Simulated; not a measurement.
**AlCo: energy landscapes**

This session takes AlCo and sets out to disturb the structure and relax it again.

Computed with an electronic-structure code (DFT PBEsol, scalar-relativistic, plane waves, PAW, unless a step's input says otherwise).

1 further run of the same task is left out (set aside as unsound or not needed).

**What was measured.**

A printed reference work, monograph reports, for a bulk crystal of AlCo: lattice constant a 2.86 Å.

The results are compared with them further down.

## (1) The starting structure

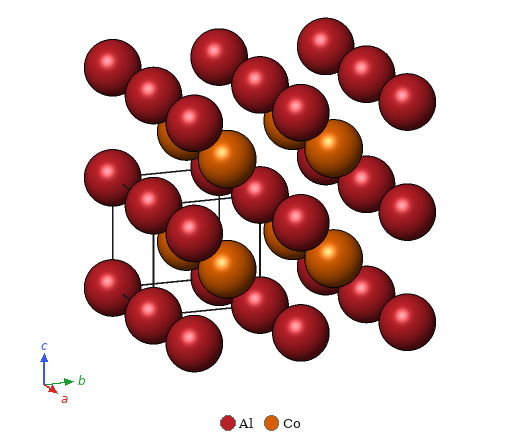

Start, viewed slightly off an axis; aluminium red, cobalt orange. 2×2×2 cells are drawn. Atoms on the faces are drawn again on the opposite ones.

Structure file:

```xyz
2
Lattice="2.8226 0.0000 0.0000 0.0000 2.8226 0.0000 0.0000 0.0000 2.8226" Properties=species:S:1:pos:R:3 pbc="T T T"
Al    0.0000    0.0000    0.0000
Co    1.4113    1.4113    1.4113
```

It goes back to an entry of the Materials Project.

This cell was relaxed beforehand with the same method: volume 11.24 Å³/atom, gap on the mesh none (metal).

## (2) Zero of the scan

input.yaml

```yaml
crystal:
  lattice:
    - [2.8225855368, 0.0, 0.0]
    - [0.0, 2.8225855368, 0.0]
    - [0.0, 0.0, 2.8225855368]
  atoms:
    - { symbol: Al, position: [0.0, 0.0, 0.0] }
    - { symbol: Co, position: [0.5, 0.5, 0.5] }
basis:
  ecutwfc: 420
kpoints:
  mp_grid: { grid: [12, 12, 12] }
hamiltonian:
  xc: pbesol
scf:
  occupations: { method: gaussian, width: 0.15 }
output:
  forces: true
  stress: true
  eigenvalues: true
  write_density: true
  write_potential: true
  elf: true
  volumetric_format: npy
```

On the command line:

```bash
$ dft run input.yaml --threads 1 --pin off --max-ram 2560MiB --backend cpu --events-out ev --progress --plain --runs-dir out
```

The program printed, cut to the lines that bear on the results:

```text
Warning: RAYON_NUM_THREADS=1 ignored (pool sized by the plan → 1); use --threads N
[...]
Pseudopotentials: kind: paw
Pseudopotential: Al, paw, valence charge 3, recommended cutoff 420 eV (normal), Al.paw
Pseudopotential: Co, paw, valence charge 17, recommended cutoff 420 eV (normal), Co.paw
Functional definition: PBEsol
[...]
Crystal: 2 atoms, lattice volume = 22.488 Å³
Basis set: ecut = 420 eV, 461 PW (Γ), exchange–correlation on 40×40×40 points (8 copies of the dense FFT grid, shifted against one another)
Bands: 14, of which v1, the nominal top of the filled ones, is band 10 counted from 1 (9 counted from 0)
Symmetry: 48 space group operations
Space group: Pm-3m (ITA 221), of the structure as read, at distance tolerance 2.8e-5 Å
[...]
SCF converged after 6 iterations
Free energy (F): -5618.777758 eV
[...]
E sigma→0 (E₀):  -5618.773176 eV
Entropy (-TS):   -0.009164 eV (-4.582 meV/atom)
Fermi energy:    14.851053 eV
[...]
--- Forces (eV/Å), atoms counted from 1 ---
  atom   1  Al    -0.00000000     0.00000000     0.00000000
  atom   2  Co    -0.00000000     0.00000000     0.00000000
[...]
--- Stress (GPa, compression-positive) ---
        0.056458       0.000000       0.000000
        0.000000       0.056458       0.000000
        0.000000       0.000000       0.056458
  P = ⅓ Tr σ = 0.0565 GPa (0.565 kbar)
--- Band table (eV; the first three rows and the last of 84) ---
  k-point 0: bands = ["-79.6145", "-43.0454", "-43.0454", "-43.0454", "3.5669", "11.7287", "11.7287", "14.0109", "14.0109", "14.0109", "20.9344", "20.9344", "20.9344", "23.6995"]
[...]
```

It took 3.5 s on 1 thread of Intel Xeon Platinum 8259CL at 2.50GHz (Skylake/Cascade Lake), shared host; peak memory 0.36 GiB.

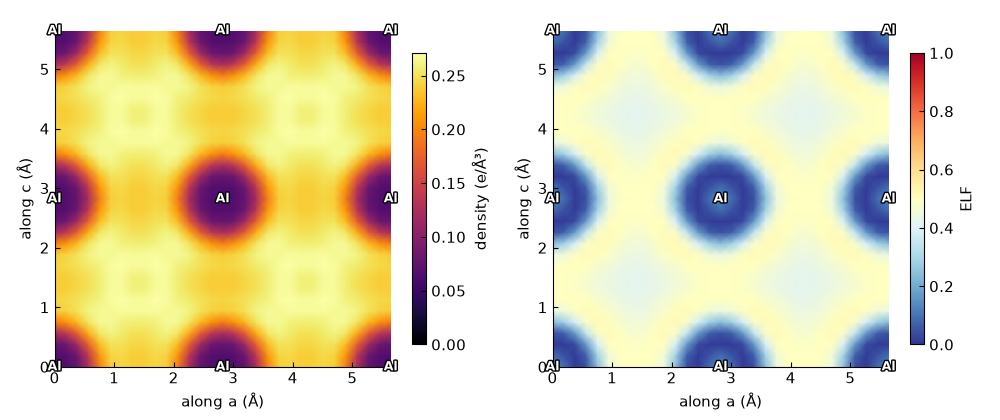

Density (left) and ELF (right) in a lattice plane of the grid's cell (edges 2.82 and 2.82 Å, at 0.000 of the third edge), which holds Al. Only atoms in the plane are labelled. Both are smooth fields of the valence electrons: close to the nuclei they are not physical.

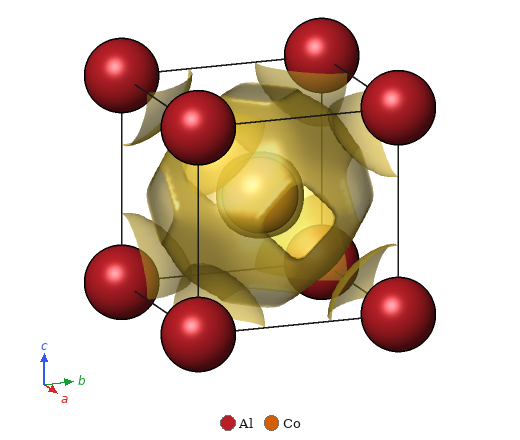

Surface of ELF = 0.44, drawn in one cell.

Maxima of ELF outside the ion cores: 0.52 in the shell around Al, 1.1 Å from Al; 0.50 on the Al–Al line, 1.3 Å from Al.

Reference values: F = -5618.7778 eV; pressure 0.06 GPa; largest force 0.000 eV/Å; gap on the mesh none (metal).

## (3) The disturbance

Cell sheared at random, sigma 0.06, atoms nudged by 0.01 Å. Displacements in the unstrained cell, with the mean shift removed:

| atom | ux (Å) | uy (Å) | uz (Å) |
| --- | --- | --- | --- |
| Al1 | -0.001 | 0.004 | -0.007 |
| Co2 | 0.001 | -0.004 | 0.007 |

Strain (xx, yy, zz, yz, xz, xy; engineering shear): (-0.0782, 0.0568, 0.0214, -0.0522, -0.0340, 0.0272).

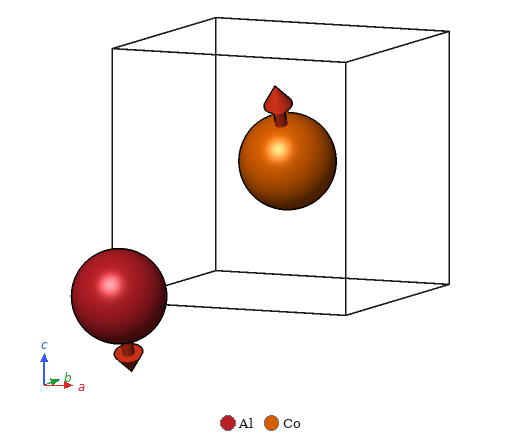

The displacements as arrows, enlarged. Each atom of the cell is drawn once.

## (4) Single point of the disturbed structure

input.yaml

```yaml
crystal:
  lattice:
    - [2.6017713311, 0.0383192018, -0.047926597]
    - [0.0383192018, 2.9829574844, -0.0737210613]
    - [-0.047926597, -0.0737210613, 2.8830277949]
  atoms:
    - { symbol: Al, position: [-0.0002767212, 0.0015401723, -0.0024486323] }
    - { symbol: Co, position: [0.5002767212, 0.4984598277, 0.5024486323] }
basis:
  ecutwfc: 420
kpoints:
  mp_grid: { grid: [12, 12, 12] }
hamiltonian:
  xc: pbesol
scf:
  occupations: { method: gaussian, width: 0.15 }
output:
  forces: true
  stress: true
  eigenvalues: true
```

On the command line:

```bash
$ dft run input.yaml --threads 1 --pin off --max-ram 2560MiB --backend cpu --events-out ev --progress --plain --runs-dir out
```

The program printed, cut to the lines that bear on the results:

```text
Warning: RAYON_NUM_THREADS=1 ignored (pool sized by the plan → 1); use --threads N
[...]
[... 4 set-up lines as earlier in the session ...]
[...]
Crystal: 2 atoms, lattice volume = 22.350 Å³
[...]
  atom   2  Co    -0.02778214     0.05197644    -0.09333470
[...]
--- Stress (GPa, compression-positive) ---
       23.205651      -3.196580       4.149489
       -3.196580      -4.886002       7.701061
        4.149491       7.701064      -5.633264
  P = ⅓ Tr σ = 4.2288 GPa (42.288 kbar)
--- Band table (eV; the first three rows and the last of 868) ---
  k-point 0: bands = ["-79.4745", "-42.9732", "-42.9448", "-42.7853", "3.6185", "11.7175", "11.8992", "13.7956", "14.2791", "14.4339", "19.0648", "20.2719", "23.2874", "23.8229"]
[...]
```

Wall time 37 s (1 thread of Intel Xeon Platinum 8259CL at 2.50GHz (Skylake/Cascade Lake), shared host); peak memory 0.66 GiB.

[end of part 1 of 3]
